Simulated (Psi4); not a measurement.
# CH3 (methyl radical) at UB3LYP/cc-pVTZ

What is the energy change on altering one bond length of CH3 (methyl radical) at UB3LYP/cc-pVTZ? 

Program for the calculation: Psi4 1.11.

4 further runs of the same task are left out: 3 that didn't finish, 1 set aside as unsound or not needed.

**Experimental background.**

The values concern the free radical, except for two hyperfine splittings taken in condensed surroundings.

The adiabatic ionisation energy from ZEKE photoelectron spectroscopy of the gas-phase radical is 9.8380 ± 0.0004 eV, as compiled in [4]. Other reference works give 9.843 eV [5] and 9.84 eV [6] for the first ionisation energy.

The compiled electron affinity is 0.08 ± 0.03 eV [1]. Photoelectron imaging at 3.5 eV of a fragment from photodissociated pyruvate anions gave an adiabatic value of about 0.1 eV; the fragment was identified as CH₃⁻ with the help of a molecular dynamics simulation [2]. This is a consistency check rather than a finer measurement.

The compiled enthalpy of formation at 298 K is 145.7 kJ/mol [7] or 146.7 kJ/mol [8], and a standard value of 145.7 kJ/mol also appears in [9]. At 0 K it is 150.0 kJ/mol [8], the more direct counterpart of a calculation without thermal terms. At 298.16 K the gas has a compiled heat capacity Cp of 9.25 cal/(mol K) and an entropy of 46.38 cal/(mol K) [3].

The compiled H₂C–H dissociation energy is 462 kJ/mol [5], which matches a bond enthalpy near 298 K. A static well depth lies higher by roughly 30 kJ/mol, mainly because the radical loses zero-point energy when the bond breaks.

The radical is planar, with H–C–H angles of 120° [11]. Compiled C–H lengths are 1.074 Å [5], 1.079 Å [11] and 1.091 Å [10]. The last is unusually long against the accepted length of about 1.08 Å, and the other two are not a test at the level of a few thousandths of an ångström.

The isotropic ¹³C coupling, measured by EPR in liquid solution, is 3.85 mT as compiled in [13]. Out-of-plane vibration mixes carbon s character into the singly occupied orbital, so a calculation at the fixed planar geometry should fall below this value.

For CD₃, made by 248 nm photolysis of CD₃CN in a frozen ionic liquid at 50 K, the line separation is 3.3 G, against a quoted literature value of 3.4 G; the lines overlap the signal of another radical [12]. A calculated proton coupling must be divided by about 6.5 before its magnitude is compared.

Sources

[1] a printed reference work, on electron affinities of molecules and radicals
[2] "Photochemistry of the pyruvate anion produces CO2, CO, CH3–, CH3, and a low energy electron" (2022, doi:10.1038/s41467-022-28582-4)
[3] a printed reference work, on ab initio thermochemistry of hydrogen abstraction reactions
[4] a printed reference work, on photoelectron spectroscopy and thermochemistry of reactive organic molecules
[5] a printed reference work, on structure and properties of AH3 type molecules
[6] a printed reference work, on gas-phase proton affinities and ionisation energies
[7] a printed reference work, on hydrocarbon photochemistry in outer planet atmospheres
[8] a printed reference work, on gas-phase enthalpies of formation of atmospheric species
[9] a printed reference work, on standard thermodynamic properties of chemical substances
[10] a printed reference work, on fitting interatomic potentials for hydrocarbons
[11] a printed reference work, on INDO calculated versus experimental small molecule geometries
[12] "EPR Study of Radicals in Irradiated Ionic Liquids and Implications for the Radiation Stability of Ionic Liquid-Based Extraction Systems" (2007, arXiv:physics/0703027)
[13] a printed reference work, on EPR hyperfine couplings of sigma-type organic radicals

This is context; the session makes no direct comparison.

## Step 1: The molecule

The species is CH3 (4 atoms), meant as a doublet with charge 0. SMILES: `[CH3]`. Geometry: relaxed at PBE0-D4/def2-TZVP.

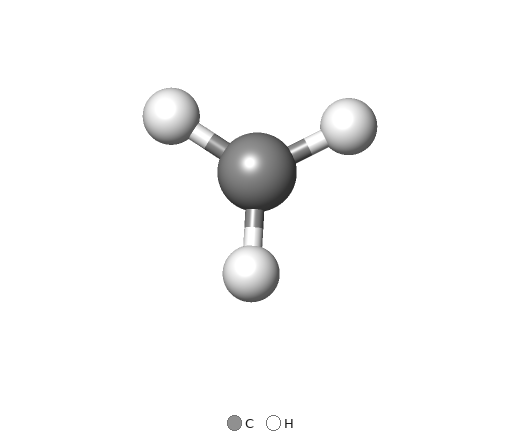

The structure, seen from a chosen angle (carbon grey, hydrogen white).

## Step 2: A single-point energy at UB3LYP/cc-pVTZ

Contents of ch3.json:

```json
{
 "schema_name": "qcschema_input",
 "schema_version": 1,
 "molecule": {
  "schema_name": "qcschema_molecule",
  "schema_version": 2,
  "symbols": ["C", "H", "H", "H"],
  "geometry": [0.0, 0.0, 0.0, 0.17234302, 1.70434399, 1.10964718, -1.66900611, -0.3167181, -1.13137903, 1.49666309, -1.38762589, 0.02154288],
  "molecular_charge": 0,
  "molecular_multiplicity": 2,
  "fix_symmetry": "c1"
 },
 "driver": "energy",
 "model": {
  "method": "b3lyp",
  "basis": "cc-pVTZ"
 },
 "keywords": {
  "reference": "uks",
  "puream": true,
  "e_convergence": 1e-09,
  "d_convergence": 1e-08,
  "scf_type": "pk",
  "dft_radial_points": 99,
  "dft_spherical_points": 590,
  "maxiter": 100,
  "scf_properties": ["WIBERG_LOWDIN_INDICES", "MAYER_INDICES", "DIPOLE"]
 }
}
```

On the command line:

```
$ psi4 --qcschema ch3.json -n 1 --memory 1600MB
```

stdout:

```text
[...]
  Running in c1 symmetry.
[...]
  Nuclear repulsion =    9.667585394596546
[...]
  Multiplicity = 2
[...]
  Nalpha       = 5
  Nbeta        = 4
[...]
    Number of basis functions: 72
[...]
   @UKS iter   1:   -39.71984684650293   -3.66604e-01   7.27062e-03 ADIIS/DIIS
[...]
   @UKS iter   8:   -39.85866329034958   -5.18199e-11   7.75009e-09 DIIS
[...]
   @S^2 Observed:                7.536381817E-01
[...]
    Orbital Energies [Eh]
    ---------------------
    Alpha Occupied:
       1A    -10.185379     2A     -0.688714     3A     -0.424058
       4A     -0.424047     5A     -0.235621
    Alpha Virtual:
       6A      0.049034     7A      0.117199     8A      0.117200
       9A      0.247315    10A      0.247323    11A      0.300678
      12A      0.329819    13A      0.470389    14A      0.478568
      15A      0.478577    16A      0.556937    17A      0.556943
      18A      0.834009    19A      0.877781    20A      0.894624
      21A      0.894637    22A      0.959965    23A      1.071068
      24A      1.071091    25A      1.244538    26A      1.244545
[...]
  @UKS Final Energy:   -39.85866329034958
   => Energetics <=
    Nuclear Repulsion Energy =              9.6675853945965464
    One-Electron Energy =                 -71.6593293328391212
    Two-Electron Energy =                  27.3900419568096645
    DFT Exchange-Correlation Energy =      -5.2569613089166731
    Empirical Dispersion Energy =           0.0000000000000000
    VV10 Nonlocal Energy =                  0.0000000000000000
    Total Energy =                        -39.8586632903495826
[...]
 Multipole Moments:
 ------------------------------------------------------------------------------------
     Multipole            Electronic (a.u.)      Nuclear  (a.u.)        Total (a.u.)
 ------------------------------------------------------------------------------------
 L = 1.  Multiply by 2.5417464519 to convert [e a0] to [Debye]
 Dipole X            :          0.0000056            0.0000000            0.0000056
 Dipole Y            :          0.0000101           -0.0000000            0.0000101
 Dipole Z            :          0.0000564           -0.0000749           -0.0000185
 Magnitude           :                                                    0.0000218
[...]
```

The result, in JSON:

```text
{
 "driver": "energy",
 "model": {
  "method": "b3lyp",
  "basis": "cc-pVTZ"
 },
 "success": true,
 "return_result": -39.85866329034958,
 "properties": {
  "calcinfo_nbasis": 72,
  "calcinfo_nmo": 72,
  "calcinfo_nalpha": 5,
  "calcinfo_nbeta": 4,
  "calcinfo_natom": 4,
  "nuclear_repulsion_energy": 9.667585394596546,
  "return_energy": -39.85866329034958,
  "scf_one_electron_energy": -71.65932933283912,
  "scf_two_electron_energy": 27.390041956809664,
  "scf_xc_energy": -5.256961308916673,
  "scf_dipole_moment": [5.577938770595647e-06, 1.0075910826697065e-05, -1.8480268157934632e-05],
  "scf_total_energy": -39.85866329034958,
  "scf_iterations": 8
 }
}
```

Wall time 23 s (1 thread of Intel Xeon at 2.50GHz (Skylake/Cascade Lake), shared host); peak memory 0.76 GiB.

## Step 3: The distorted shape: energy and gradient at UB3LYP/cc-pVTZ

Contents of job.in:

```
memory 1600 MB

molecule system {
  0 2
  C      0.706523     0.134073     0.478935
  H      0.797723     1.035973     1.066135
  H     -0.883200    -0.167600    -0.598700
  H      1.498523    -0.600227     0.490335
  units angstrom
  symmetry c1
  no_reorient
  no_com
}

set basis cc-pVTZ
set reference uks
set puream true
set e_convergence 1e-09
set d_convergence 1e-08
set scf_type pk
set dft_radial_points 99
set dft_spherical_points 590
set maxiter 100

e, wfn = gradient('b3lyp', return_wfn=True)
oeprop(wfn, 'QUADRUPOLE', 'DIPOLE', 'MULLIKEN_CHARGES', title='B3LYP')
print_variables()
```

On the command line:

```
$ psi4 -i job.in -o job.out -n 1
```

job.out, cut to the lines that bear on the results:

```text
[...]
  Running in c1 symmetry.
[...]
  Nuclear repulsion =    8.194087182963941
[...]
  Multiplicity = 2
[...]
  Nalpha       = 5
  Nbeta        = 4
[...]
    Number of basis functions: 72
[...]
   @UKS iter   1:   -39.48783877459576   -3.01735e-01   8.22631e-03 ADIIS/DIIS
[...]
   @UKS iter  13:   -39.72424024660810   -2.29434e-11   7.15619e-09 DIIS
[...]
   @S^2 Observed:                8.798780236E-01
[...]
  @UKS Final Energy:   -39.72424024660810
   => Energetics <=
    Nuclear Repulsion Energy =              8.1940871829639406
    One-Electron Energy =                 -68.6205657042054185
    Two-Electron Energy =                  25.8307926465545705
    DFT Exchange-Correlation Energy =      -5.1285543719211946
    Empirical Dispersion Energy =           0.0000000000000000
    VV10 Nonlocal Energy =                  0.0000000000000000
    Total Energy =                        -39.7242402466081046
[...]
  -Total Gradient:
     Atom            X                  Y                   Z
    ------   -----------------  -----------------  -----------------
       1        0.042200254928     0.008021089219     0.028613928839
       2        0.011034543970    -0.003465719747     0.004177637399
       3       -0.059875202306    -0.011362629015    -0.040587717514
       4        0.006640437668     0.006807266077     0.007796174348
[...]
 Multipole Moments:
 ------------------------------------------------------------------------------------
     Multipole            Electronic (a.u.)      Nuclear  (a.u.)        Total (a.u.)
 ------------------------------------------------------------------------------------
 L = 1.  Multiply by 2.5417464519 to convert [e a0] to [Debye]
 Dipole X            :        -10.5008899           10.6810798            0.1801899
 Dipole Y            :         -1.9926899            2.0268900            0.0342001
 Dipole Z            :         -7.1181386            7.2402589            0.1221203
 Magnitude           :                                                    0.2203438
 L = 2.  Multiply by 1.3450342976 to convert [e a0^2] to [Debye ang]
 Quadrupole XX       :        -29.1232361           23.7726639           -5.3505721
 Quadrupole XY       :         -2.4536493            2.2974224           -0.1562269
[...]
  Mulliken Charges: (a.u.)
   Center  Symbol    Alpha    Beta     Spin     Total
[...]
```

Run time: 42 s. Hardware: 1 thread of Intel Xeon at 2.50GHz (Skylake/Cascade Lake), shared host; peak memory 0.73 GiB.

## Step 4: Outcome

Level: UB3LYP/cc-pVTZ.

| quantity | value |
| --- | --- |
| first shape: total energy | -39.85866 Eh |
| first shape: dipole moment | 0.00 D |
| first shape: HOMO energy (highest over α and β) | -6.41 eV |
| first shape: LUMO energy (lowest over α and β) | -1.97 eV |
| first shape: ⟨S²⟩ | 0.754 |
| distorted shape: total energy | -39.72424 Eh |
| distorted shape: dipole moment | 0.56 D |
| distorted shape: HOMO energy (highest over α and β) | -6.77 eV |
| distorted shape: LUMO energy (lowest over α and β) | -2.30 eV |
| distorted shape: ⟨S²⟩ | 0.880 |
| distorted shape: largest force on an atom | 3.765 eV/Å |
| energy change with the C1–H3 bond stretched from 1.080 to 1.944 Å | 3.658 eV |

What this shows: With the C1–H3 bond stretched from 1.080 to 1.944 Å the energy rises by 3.66 eV (84 kcal/mol). The first shape isn't relaxed at this level, so the change isn't measured from a minimum. ⟨S²⟩ (distorted shape) is 0.88 where a pure doublet has 0.75: the reference is spin-contaminated.
